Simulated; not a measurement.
**Ge, Ge65 defect cell: relaxing cell and atoms, single point and relaxing the atoms**

Aim: for Ge, Ge65 defect cell, 5 runs in a chain (relaxing cell and atoms, single point and relaxing the atoms).

Program: an electronic-structure code. Level of theory: DFT PBE, scalar-relativistic, plane waves, PAW. These are calculated values, not measurements.

1 further run of the same task is left out (it didn't finish).

**Measured values to compare with.**

The values are for bulk germanium in the cubic diamond structure (Fd-3m); all but the Raman line are taken from reference works and serve as general guides rather than fine tests. The room-temperature lattice constant is 0.5658 nm [5] and the density at 298 K is 5.3234 g/cm³ [6]; the two agree to within 0.1%. At room temperature the linear thermal expansion coefficient is 5.8 × 10⁻⁶ /K and the specific heat is 0.31 J/(g K) [7]. The room-temperature elastic constants are C11 = 1.289, C12 = 0.483 and C44 = 0.671, in units of 10¹² dyn/cm² [3]. Coherent inelastic neutron scattering at room temperature puts the zone-centre optical phonon at 9.02 ± 0.02 THz [1]. Micro-Raman scattering with 488 nm excitation gives 301 cm⁻¹ for the same mode in a bulk reference sample [8], which agrees within the neutron uncertainty. At X the neutron frequencies are 2.38 ± 0.02 THz (TA), 7.14 ± 0.02 THz (the degenerate LA/LO mode) and 8.17 ± 0.03 THz (TO) [1]. At L they are 1.87 ± 0.02 THz (TA), 6.63 ± 0.04 THz (LA), 7.27 ± 0.02 THz (the optical mode of L1 symmetry) and 8.55 ± 0.03 THz (TO) [1].

The fundamental gap is indirect, from Γ8 to L6, and magnetotransmission at 1.5 K gives 0.744 ± 0.001 eV [4]. The 1S indirect exciton, measured at 2.1 and 5.1 K, lies at 0.74046 ± 0.00003 eV [4], lower by the exciton binding energy of roughly 4 meV, so it is not itself the band gap. The direct gap at Γ, from magnetoabsorption, is 0.898 ± 0.001 eV at 1.5 K and 0.805 ± 0.001 eV at 293 K [4], a fall of 0.093 eV on warming. Electroreflectance at 10 K gives a valence-band spin-orbit splitting of 0.297 eV [4]. A static calculation without spin-orbit coupling misses the rise of the valence-band top by a third of this splitting, about 0.1 eV, as well as the zero-point lowering of the gaps, and both omissions make its gaps larger. The pressure coefficients are 5 × 10⁻⁶ eV cm²/kgf for the indirect gap and 12 × 10⁻⁶ eV cm²/kgf for the direct gap [9], or about 0.05 and 0.12 eV/GPa. The static dielectric constant at room temperature is 16.0 [7].

Cyclotron and magnetophonon resonance over 30–100 K give electron masses at the L minimum of 0.0807 ± 0.0008 m0 (transverse) and 1.57 ± 0.03 m0 (longitudinal) [2]. At 30 K the electron mass at Γ is 0.0380 ± 0.0005 m0 from piezomagnetoreflectance, and the split-off hole mass is 0.095 ± 0.007 m0 from piezomagnetoabsorption [2]. Cyclotron resonance at 4 K, with the field along [100], [110] and [111] in turn, gives heavy-hole masses of 0.284 ± 0.001, 0.352 ± 0.004 and 0.376 ± 0.001 m0, and light-hole masses of 0.0438 ± 0.0003, 0.0430 ± 0.0003 and 0.0426 ± 0.0002 m0 [2]. These hole masses describe orbits around the field direction, not the band curvature along it.

Sources

[1] a printed reference work, on heat capacities and phonon frequencies of group IV semiconductors
[2] a printed reference work, on effective masses and transport in group IV semiconductors
[3] a printed reference work, on silicon and semiconductor properties for mechanical sensors
[4] a printed reference work, on band gaps and excitons of Group IV semiconductors
[5] a printed reference work, on introduction to compound semiconductors and their properties
[6] a printed reference work, on unit conversions and silicon and germanium properties
[7] a printed reference work, on semiconductor property tables for germanium, silicon, gallium arsenide
[8] "Defect-free high Sn-content GeSn on insulator grown by rapid melting growth" (2016, doi:10.1038/srep38386)
[9] a printed reference work, on pressure dependence of semiconductor energy gaps

Compared below:

“Tuning superconductivity in nanosecond laser annealed boron doped Si1-xGex epilayers”, 2024, arxiv:2404.02748 quotes, for a bulk crystal of Ge: lattice constant a 5.6578 Å.

The results are compared with them further down.

## 1. The starting structure

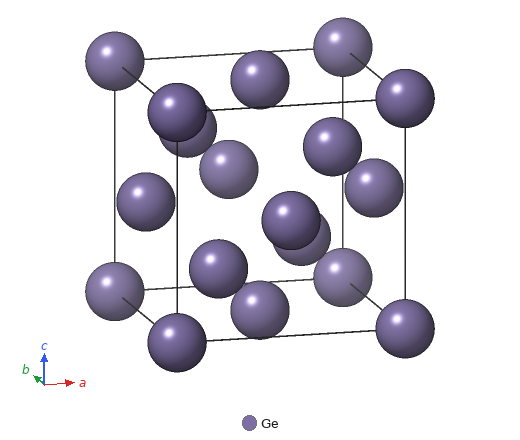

The starting structure, seen slightly off an axis (germanium purple). Atoms on the faces are drawn again on the opposite ones. The cell drawn here is the conventional one.

Coordinates:

```cif
data_structure
_symmetry_space_group_name_H-M 'P 1'
_symmetry_Int_Tables_number 1
_cell_length_a 4.0022
_cell_length_b 4.0022
_cell_length_c 4.0022
_cell_angle_alpha 60.000
_cell_angle_beta 60.000
_cell_angle_gamma 60.000
_cell_volume 45.33
loop_
_atom_site_label
_atom_site_type_symbol
_atom_site_fract_x
_atom_site_fract_y
_atom_site_fract_z
_atom_site_occupancy
Ge1 Ge 0.00000 0.00000 0.00000 1
Ge2 Ge 0.25000 0.25000 0.25000 1
```

## 2. Relaxing cell and atoms: Ge, no spin

Contents of input.yaml:

```yaml
crystal:
  lattice:
    - [0.0, 2.83, 2.83]
    - [2.83, 0.0, 2.83]
    - [2.83, 2.83, 0.0]
  atoms:
    - { symbol: Ge, position: [0.0, 0.0, 0.0] }
    - { symbol: Ge, position: [0.25, 0.25, 0.25] }
scf:
  occupations: { method: gaussian, width: 0.01 }
output:
  forces: true
  stress: true
  eigenvalues: true
  write_density: true
  write_potential: true
  elf: true
  volumetric_format: npy
hamiltonian:
  xc: pbe
kpoints:
  mp_grid: { grid: [10, 10, 10] }
relax:
  f_tol: 0.005
  cell: { stress_tol: 0.02 }
```

Run with:

```bash
> dft run input.yaml --threads 4 --pin off --max-ram 14336MiB --backend cpu --events-out ev --progress --plain --runs-dir out
```

Log:

```text
Warning: RAYON_NUM_THREADS=4 ignored (pool sized by the plan → 4); use --threads N
Engine: dft, x86_64-unknown-linux-gnu
Pseudopotentials: kind: paw
Pseudopotential: Ge, paw, valence charge 14, recommended cutoff 420 eV (normal), Ge.paw
Functional definition: PBE
  parameter kappa = 0.804
  parameter beta = 0.06672455060314922
  exchange = pbe_x(kappa = kappa, mu = beta*pi^2/3)
  correlation = pbe_c(beta = beta)
Crystal: 2 atoms, lattice volume = 45.330 Å³
Basis set: ecut = 420 eV, 893 PW (Γ), exchange–correlation on 54×54×54 points (8 copies of the dense FFT grid, shifted against one another)
Bands: 18, of which v1, the nominal top of the filled ones, is band 14 counted from 1 (13 counted from 0)
Symmetry: 48 space group operations
Space group: Fd-3m (ITA 227), of the structure as read, at distance tolerance 3.6e-5 Å
k-points: 47 of 1000
Non-local potential: Ge, projectors of the file, l = 0: 2, l = 1: 2, l = 2: 3, l = 3: 1
PAW form: soft (Blöchl's): semilocal exchange-correlation on the pseudo side does not see the compensation charge
PAW one-centre angular grid: Ge, 590 points (default); XC on 64 Gauss nodes
Initial density: superposition of atomic densities (neutral atoms: chi_scale 0, normalization atom), corrected by the library's trained network
Initial wavefunctions: pseudopotential atomic-orbital guess
Functional: x = pbe(κ = 0.804, μ = 0.2195149727645171), c = pbe(β = 0.06672455060314922)
SCF iter   1: F=—  HF=-8589.938983 eV  |F-HF|=—  |Δ(HF+E_count)|=         —  Δρ=1.37e-3  dr2=8.68e-4  ethr=1.77e-3  ⟨swp⟩=6.0  Hψ=3947  notcnv=0
preconditioner: auto → none  [insulator: Δε(μ)=0.022 eV  Ē_g=23.449 eV  σ=0.010 eV  W_gap=0.87  n_scr=14 (ndim 8)  ℏωp=29.2 eV  f_vac=0.080  D(μ)=0.11/eV (n_scr^D=0)  ε∞_Penn≈2.5]
SCF iter   2: F=—  HF=-8589.938677 eV  |F-HF|=—  |Δ(HF+E_count)|=   3.06e-4  Δρ=8.14e-4  dr2=1.82e-4  ethr=3.10e-6  ⟨swp⟩=2.0  Hψ=2068  notcnv=0
SCF iter   3: F=—  HF=-8589.938672 eV  |F-HF|=—  |Δ(HF+E_count)|=   4.81e-6  Δρ=2.79e-4  dr2=2.41e-5  ethr=6.49e-7  ⟨swp⟩=2.0  Hψ=1688  notcnv=0
SCF iter   4: F=—  HF=-8589.938702 eV  |F-HF|=—  |Δ(HF+E_count)|=   3.02e-5  Δρ=9.72e-5  dr2=3.71e-6  ethr=8.61e-8  ⟨swp⟩=2.0  Hψ=1050  notcnv=0
SCF iter   5: F=—  HF=-8589.938707 eV  |F-HF|=—  |Δ(HF+E_count)|=   4.62e-6  Δρ=1.76e-5  dr2=1.04e-7  ethr=1.32e-8  ⟨swp⟩=2.0  Hψ=1505  notcnv=0
SCF iter   6: F=-8589.938707 eV  HF=-8589.938707 eV  |F-HF|=1.41e-9  |Δ(HF+E_count)|=   2.99e-8  Δρ=2.38e-6  dr2=1.45e-9  ethr=3.57e-10  ⟨swp⟩=8.4  Hψ=5951  notcnv=0
SCF 1 converged in 6 iterations: F = -8589.938707 eV  dr2 = 1.45e-9
relax step   1: F+E_penalty+E_count = -8589.93870710 eV  Δ(F+E_penalty+E_count) = +0.000e0 eV  max|allowed force component| = 2.313e-18 eV/Å  Δτ_max = 0.0000 Å  P = +3.519 GPa  Ω = 45.330 Å³  (6 SCF iters, dr2 threshold 1.00e-7 eV, accepted)
Crystal: 2 atoms, lattice volume = 47.249 Å³
Basis set: ecut = 420 eV, 941 PW (Γ), exchange–correlation on 54×54×54 points (8 copies of the dense FFT grid, shifted against one another)
Initial density: handed on by an earlier stage of this run
Initial wavefunctions: those handed on with the density
iter 1 solved again at ethr=6.23e-6 eV; its pass at ethr=3.10e-3 eV (dr2=1.75e-3 eV) is discarded
SCF iter   1: F=—  HF=-8589.963035 eV  |F-HF|=—  |Δ(HF+E_count)|=         —  Δρ=1.78e-3  dr2=1.75e-3  ethr=6.23e-6  ⟨swp⟩=2.0  Hψ=4918  notcnv=0
preconditioner: auto → none  [insulator: Δε(μ)=0.056 eV  Ē_g=23.266 eV  σ=0.010 eV  W_gap=0.67  n_scr=14 (ndim 8)  ℏωp=28.6 eV  f_vac=0.092  D(μ)=0.31/eV (n_scr^D=0)  ε∞_Penn≈2.5]
SCF iter   2: F=—  HF=-8589.963147 eV  |F-HF|=—  |Δ(HF+E_count)|=   1.12e-4  Δρ=8.53e-4  dr2=3.53e-4  ethr=6.23e-6  ⟨swp⟩=2.0  Hψ=1033  notcnv=0
SCF iter   3: F=—  HF=-8589.963262 eV  |F-HF|=—  |Δ(HF+E_count)|=   1.15e-4  Δρ=1.56e-4  dr2=4.08e-6  ethr=1.26e-6  ⟨swp⟩=2.0  Hψ=1212  notcnv=0
SCF iter   4: F=—  HF=-8589.963247 eV  |F-HF|=—  |Δ(HF+E_count)|=   1.50e-5  Δρ=4.55e-5  dr2=6.94e-7  ethr=7.14e-10  ⟨swp⟩=10.0  Hψ=7395  notcnv=0
SCF iter   5: F=-8589.963248 eV  HF=-8589.963248 eV  |F-HF|=2.62e-8  |Δ(HF+E_count)|=   5.27e-7  Δρ=1.08e-5  dr2=4.45e-8  ethr=7.14e-10  ⟨swp⟩=8.9  Hψ=5888  notcnv=0
SCF 2 converged in 5 iterations: F = -8589.963248 eV  dr2 = 4.45e-8
relax step   2: F+E_penalty+E_count = -8589.96324754 eV  Δ(F+E_penalty+E_count) = -2.454e-2 eV  max|allowed force component| = 1.908e-17 eV/Å  Δτ_max = 0.0000 Å  P = +0.690 GPa  Ω = 47.249 Å³  energy of the carried Pulay correction = -3.070e-4 eV  (5 SCF iters, dr2 threshold 2.00e-7 eV, accepted)
Crystal: 2 atoms, lattice volume = 47.742 Å³
iter 1 solved again at ethr=5.34e-7 eV; its pass at ethr=3.10e-3 eV (dr2=1.49e-4 eV) is discarded
SCF iter   1: F=—  HF=-8589.964305 eV  |F-HF|=—  |Δ(HF+E_count)|=         —  Δρ=4.35e-4  dr2=1.07e-4  ethr=5.34e-7  ⟨swp⟩=2.0  Hψ=4785  notcnv=0
preconditioner: auto → none  [insulator: Δε(μ)=0.026 eV  Ē_g=23.228 eV  σ=0.010 eV  W_gap=0.66  n_scr=14 (ndim 8)  ℏωp=28.4 eV  f_vac=0.087  D(μ)=0.31/eV (n_scr^D=0)  ε∞_Penn≈2.5]
SCF iter   2: F=—  HF=-8589.964296 eV  |F-HF|=—  |Δ(HF+E_count)|=   8.81e-6  Δρ=2.08e-4  dr2=2.17e-5  ethr=3.81e-7  ⟨swp⟩=1.0  Hψ=846  notcnv=0
SCF iter   3: F=—  HF=-8589.964303 eV  |F-HF|=—  |Δ(HF+E_count)|=   7.18e-6  Δρ=3.64e-5  dr2=2.15e-7  ethr=7.76e-8  ⟨swp⟩=2.0  Hψ=1035  notcnv=0
SCF iter   4: F=-8589.964303 eV  HF=-8589.964303 eV  |F-HF|=2.61e-8  |Δ(HF+E_count)|=   2.69e-8  Δρ=1.16e-5  dr2=4.19e-8  ethr=7.14e-10  ⟨swp⟩=8.3  Hψ=5750  notcnv=0
SCF 3 converged in 4 iterations: F = -8589.964303 eV  dr2 = 4.19e-8
relax step   3: F+E_penalty+E_count = -8589.96430321 eV  Δ(F+E_penalty+E_count) = -1.056e-3 eV  max|allowed force component| = 5.493e-17 eV/Å  Δτ_max = 0.0000 Å  P = +0.050 GPa  Ω = 47.742 Å³  energy of the carried Pulay correction = -3.839e-4 eV  (4 SCF iters, dr2 threshold 2.00e-7 eV, accepted)
[... 7 lines left out ...]
relax step   4: F+E_penalty+E_count = -8589.96430360 eV  Δ(F+E_penalty+E_count) = -3.872e-7 eV  max|allowed force component| = 6.418e-17 eV/Å  Δτ_max = 0.0000 Å  P = +0.002 GPa  Ω = 47.782 Å³  energy of the carried Pulay correction = -3.899e-4 eV  (3 SCF iters, dr2 threshold 6.34e-9 eV, accepted)
Basis set: ecut = 420 eV, 941 PW (Γ), exchange–correlation on 60×60×60 points (8 copies of the dense FFT grid, shifted against one another)
Initial wavefunctions: pseudopotential atomic-orbital guess (no wavefunctions were taken with the density)
iter 1 solved again at ethr=3.91e-7 eV; its pass at ethr=3.10e-3 eV (dr2=1.09e-4 eV) is discarded
SCF iter   1: F=—  HF=-8589.938868 eV  |F-HF|=—  |Δ(HF+E_count)|=         —  Δρ=1.48e-3  dr2=5.74e-5  ethr=3.91e-7  ⟨swp⟩=3.0  Hψ=5977  notcnv=0
preconditioner: auto → none  [insulator: Δε(μ)=0.033 eV  Ē_g=23.237 eV  σ=0.010 eV  W_gap=0.67  n_scr=14 (ndim 8)  ℏωp=28.4 eV  f_vac=0.081  D(μ)=0.31/eV (n_scr^D=0)  ε∞_Penn≈2.5]
SCF iter   2: F=—  HF=-8589.958011 eV  |F-HF|=—  |Δ(HF+E_count)|=   1.91e-2  Δρ=7.35e-4  dr2=9.17e-6  ethr=2.05e-7  ⟨swp⟩=2.3  Hψ=1235  notcnv=0
SCF iter   3: F=—  HF=-8589.962773 eV  |F-HF|=—  |Δ(HF+E_count)|=   4.76e-3  Δρ=3.99e-4  dr2=5.28e-6  ethr=3.27e-8  ⟨swp⟩=3.0  Hψ=1771  notcnv=0
SCF iter   4: F=—  HF=-8589.964679 eV  |F-HF|=—  |Δ(HF+E_count)|=   1.91e-3  Δρ=6.03e-5  dr2=3.79e-7  ethr=1.89e-8  ⟨swp⟩=3.0  Hψ=1715  notcnv=0
SCF iter   5: F=—  HF=-8589.964714 eV  |F-HF|=—  |Δ(HF+E_count)|=   3.45e-5  Δρ=6.86e-6  dr2=2.14e-8  ethr=1.35e-9  ⟨swp⟩=2.0  Hψ=1506  notcnv=0
SCF iter   6: F=—  HF=-8589.964714 eV  |F-HF|=—  |Δ(HF+E_count)|=   6.65e-8  Δρ=8.55e-7  dr2=4.39e-10  ethr=7.64e-11  ⟨swp⟩=2.0  Hψ=1036  notcnv=0
SCF iter   7: F=—  HF=-8589.964714 eV  |F-HF|=—  |Δ(HF+E_count)|=   2.38e-9  Δρ=4.10e-7  dr2=1.67e-10  ethr=1.57e-12  ⟨swp⟩=2.0  Hψ=1029  notcnv=0
SCF iter   8: F=-8589.964714 eV  HF=-8589.964714 eV  |F-HF|=3.64e-12  |Δ(HF+E_count)|=  2.95e-10  Δρ=3.73e-8  dr2=1.59e-12  ethr=1.00e-12  ⟨swp⟩=4.0  Hψ=3499  notcnv=0
SCF 5 converged in 8 iterations: F = -8589.964714 eV  dr2 = 1.59e-12
relax step   5: F+E_penalty+E_count = -8589.96471387 eV  Δ(F+E_penalty+E_count) = -4.103e-4 eV  max|allowed force component| = 9.252e-17 eV/Å  Δτ_max = 0.0000 Å  P = +0.008 GPa  Ω = 47.782 Å³  stress off target by 8.10e-3 GPa  SCF on the basis re-selected at this cell (its energy is not comparable with the rows above)  (8 SCF iters)
basis re-selected at this cell: Δ(F+E_penalty+E_count) = -4.103e-4 eV, ΔP = +0.006 GPa vs the last step (what re-selecting the basis moved, of the pressure what is left beyond the Pulay correction that the steps carried, after the strain that the cell walked since its last selection, with what the two solves' SCF thresholds leave and, on support functions, any second-order correction that the steps lacked; it is no measure of the basis error at this ecutwfc). The dense FFT grid was sized anew with the basis: this SCF ran on 30×30×30 points, the steps before it on 27×27×27, so part of this shift can come from that change (see relax.cell in the input reference). This SCF's stress stands 8.10e-3 GPa from its target on what of the cell is left free (relax.cell.stress_tol is 2.00e-2 GPa) and its largest allowed force component is 9.25e-17 eV/Å (relax.f_tol is 5.00e-3 eV/Å): within both
SCF converged after 8 iterations
Free energy (F): -8589.964714 eV
Harris-Foulkes:  -8589.964714 eV  (|F-HF|=3.64e-12)
Internal energy: -8589.964698 eV  (E = F + TS)
E sigma→0 (E₀):  -8589.964706 eV
Entropy (-TS):   -0.000016 eV (-0.008 meV/atom)
Fermi energy:    7.884656 eV
--- Per-component energies (eV) ---
  E_band       = -315.344359
  E_kinetic    = 221.744000
  E_local      = -5017.764469  (includes V_loc(G=0)·N_el)
  E_nonlocal   = 836.406728
  E_hartree    = 2198.901931
  E_xc         = -150.589598
  E_vxc        = -128.464098  (∫ρ·V_xc dr)
  E_paw        = -4039.305147  (= ΣΔE_a)
  E_vpaw       = -625.071223  (= ΣTr[D̂ρ^β])
  E_aug_tail   = 0.000776  (compensation charges beyond the density's cutoff)
  E_ewald      = -2639.358918
  E_smearing   = -0.000016  (= −TS)
  E_closure    = 0.000000  (closes the sum)
  Σ components = -8589.964714   (vs F -8589.964714, Δ=0.00e0)
--- Forces (eV/Å), atoms counted from 1 ---
  atom   1  Ge     0.00000000    -0.00000000    -0.00000000
  atom   2  Ge    -0.00000000     0.00000000     0.00000000
  max |Σ_I F_I| component: 2.31e-17 eV/Å
--- Stress (GPa, compression-positive) ---
        0.008099      -0.000000      -0.000000
       -0.000000       0.008099       0.000000
       -0.000000      -0.000000       0.008099
  P = ⅓ Tr σ = 0.0081 GPa (0.081 kbar)
--- Band table (eV; the first three rows and the last of 47) ---
  k-point 0: bands = ["-16.8500", "-16.8500", "-16.8500", "-16.8184", "-16.8184", "-16.6341", "-16.6341", "-16.6341", "-16.6256", "-16.6256", "-4.4929", "7.4304", "7.8817", "7.8817", "7.8817", "10.4065", "10.4065", "10.4065"]
  k-point 1: bands = ["-16.8549", "-16.8549", "-16.8485", "-16.8116", "-16.8116", "-16.6429", "-16.6429", "-16.6358", "-16.6179", "-16.6179", "-4.3770", "5.8951", "7.6680", "7.6680", "8.6522", "10.6947", "10.6947", "10.9061"]
  k-point 2: bands = ["-16.8627", "-16.8627", "-16.8447", "-16.7993", "-16.7993", "-16.6538", "-16.6538", "-16.6402", "-16.6094", "-16.6094", "-4.0363", "4.0822", "7.2534", "7.2534", "8.5400", "11.2326", "11.2326", "12.3573"]
  k-point 46: bands = ["-16.8906", "-16.8906", "-16.7720", "-16.7720", "-16.7243", "-16.7243", "-16.6955", "-16.6955", "-16.5782", "-16.5782", "-0.7347", "-0.7347", "4.2871", "4.2871", "11.1687", "11.1687", "13.4549", "13.4549"]
--- Relaxed structure (4 steps of the walk, 4 accepted, 1 SCFs on fresh bases) ---
  F+E_penalty+E_count = -8589.96471387 eV   max|allowed force component| = 9.252e-17 eV/Å   (the final SCF, on the basis selected at the relaxed cell)
  cell:  # Å, volume = 47.7816 Å³
    - [1.2228892878949416e-33, 2.880116907641384, 2.880116907641384]
    - [2.880116907641384, -5.095372032895589e-34, 2.880116907641384]
    - [2.880116907641384, 2.880116907641384, -2.1910099741451035e-33]
  atoms:
    - { symbol: Ge, position: [5.954730393423432e-35, -1.9849101311411433e-35, 1.9849101311411422e-35] }
    - { symbol: Ge, position: [0.24999999999999997, 0.24999999999999997, 0.24999999999999997] }
```

It took 2 s on 4 threads of Intel Xeon 6975P-C (Granite Rapids), shared host; peak memory 0.44 GiB.

Step by step:

| step | energy from step 1 (eV/cell) | largest force component (eV/Å) | pressure (GPa) | volume (Å³) |
| --- | --- | --- | --- | --- |
| 1 | 0.0000 | 0.0000 | 3.52 | 45.33 |
| 2 | -0.0245 | 0.0000 | 0.69 | 47.25 |
| 3 | -0.0256 | 0.0000 | 0.05 | 47.74 |
| 4 | -0.0256 | 0.0000 | 0.00 | 47.78 |
| 5 | -0.0260 | 0.0000 | 0.01 | 47.78 |

Step 1 is the start. Step 5 repeats the geometry before it on a plane-wave basis chosen anew for that cell, so its energy need not be comparable with the rows above.

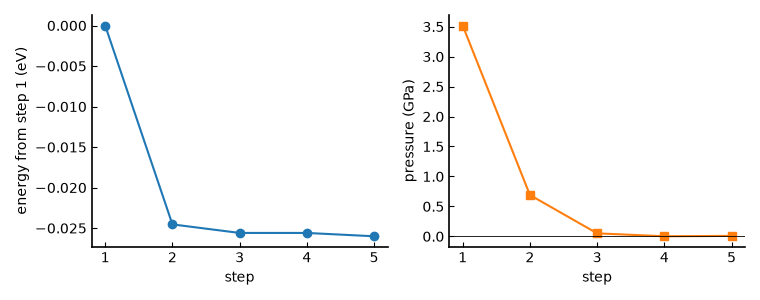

Energy and pressure along the relaxation.

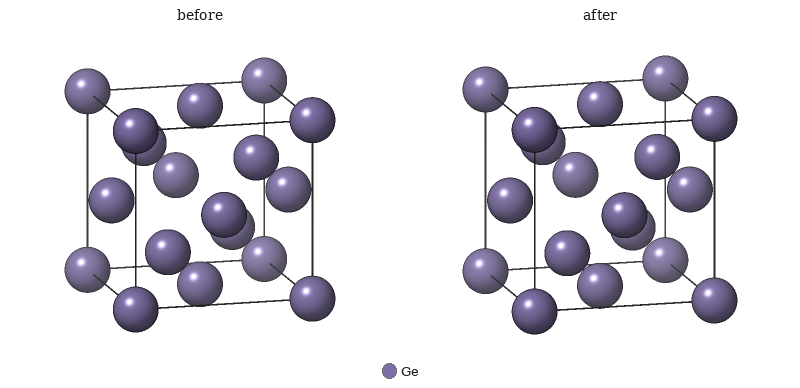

Before and after, at one scale. The change is too small to see at this scale.

Lengths and angles in the start's conventional setting:

|  | before | after | change |
| --- | --- | --- | --- |
| a (Å) | 5.660 | 5.760 | +1.8 % |
| b (Å) | 5.660 | 5.760 | +1.8 % |
| c (Å) | 5.660 | 5.760 | +1.8 % |
| volume (Å³/atom) | 22.67 | 23.89 | +5.4 % |
| shortest distance (Å) | 2.451 | 2.494 | +1.8 % |
| space group (0.01 Å) | Fd-3m | Fd-3m | same |

The run keeps the 48 symmetry operations of the start, so it could not have lowered the symmetry.

Axes a, b and c in the maps are those of this run's conventional cell (a, b, c = 5.760, 5.760, 5.760 Å).

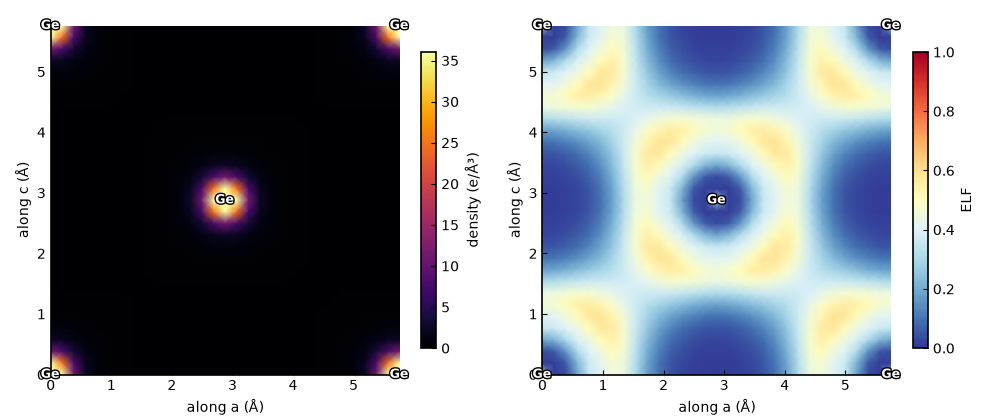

Density (left) and ELF (right) in a lattice plane of the grid's cell (edges 5.76 and 5.76 Å, at 0.000 of the third edge), which holds Ge. Only atoms in the plane are labelled; the density scale stops at 36.04 e/Å³. Both are smooth fields of the valence electrons: close to the nuclei they are not physical.

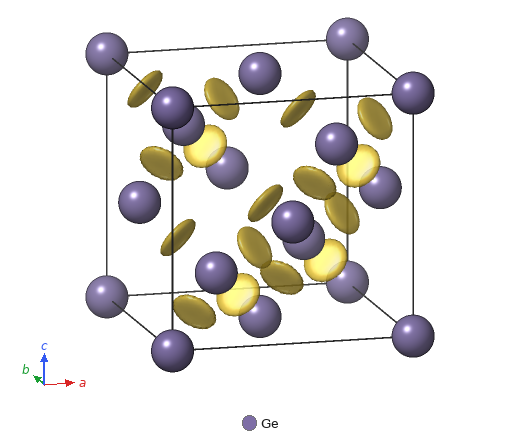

Surface of ELF = 0.71, drawn in one cell.

The highest ELF values outside the cores: 0.77 on the Ge–Ge line, 1.2 Å from Ge.

(Part 1 of 3 ends here.)
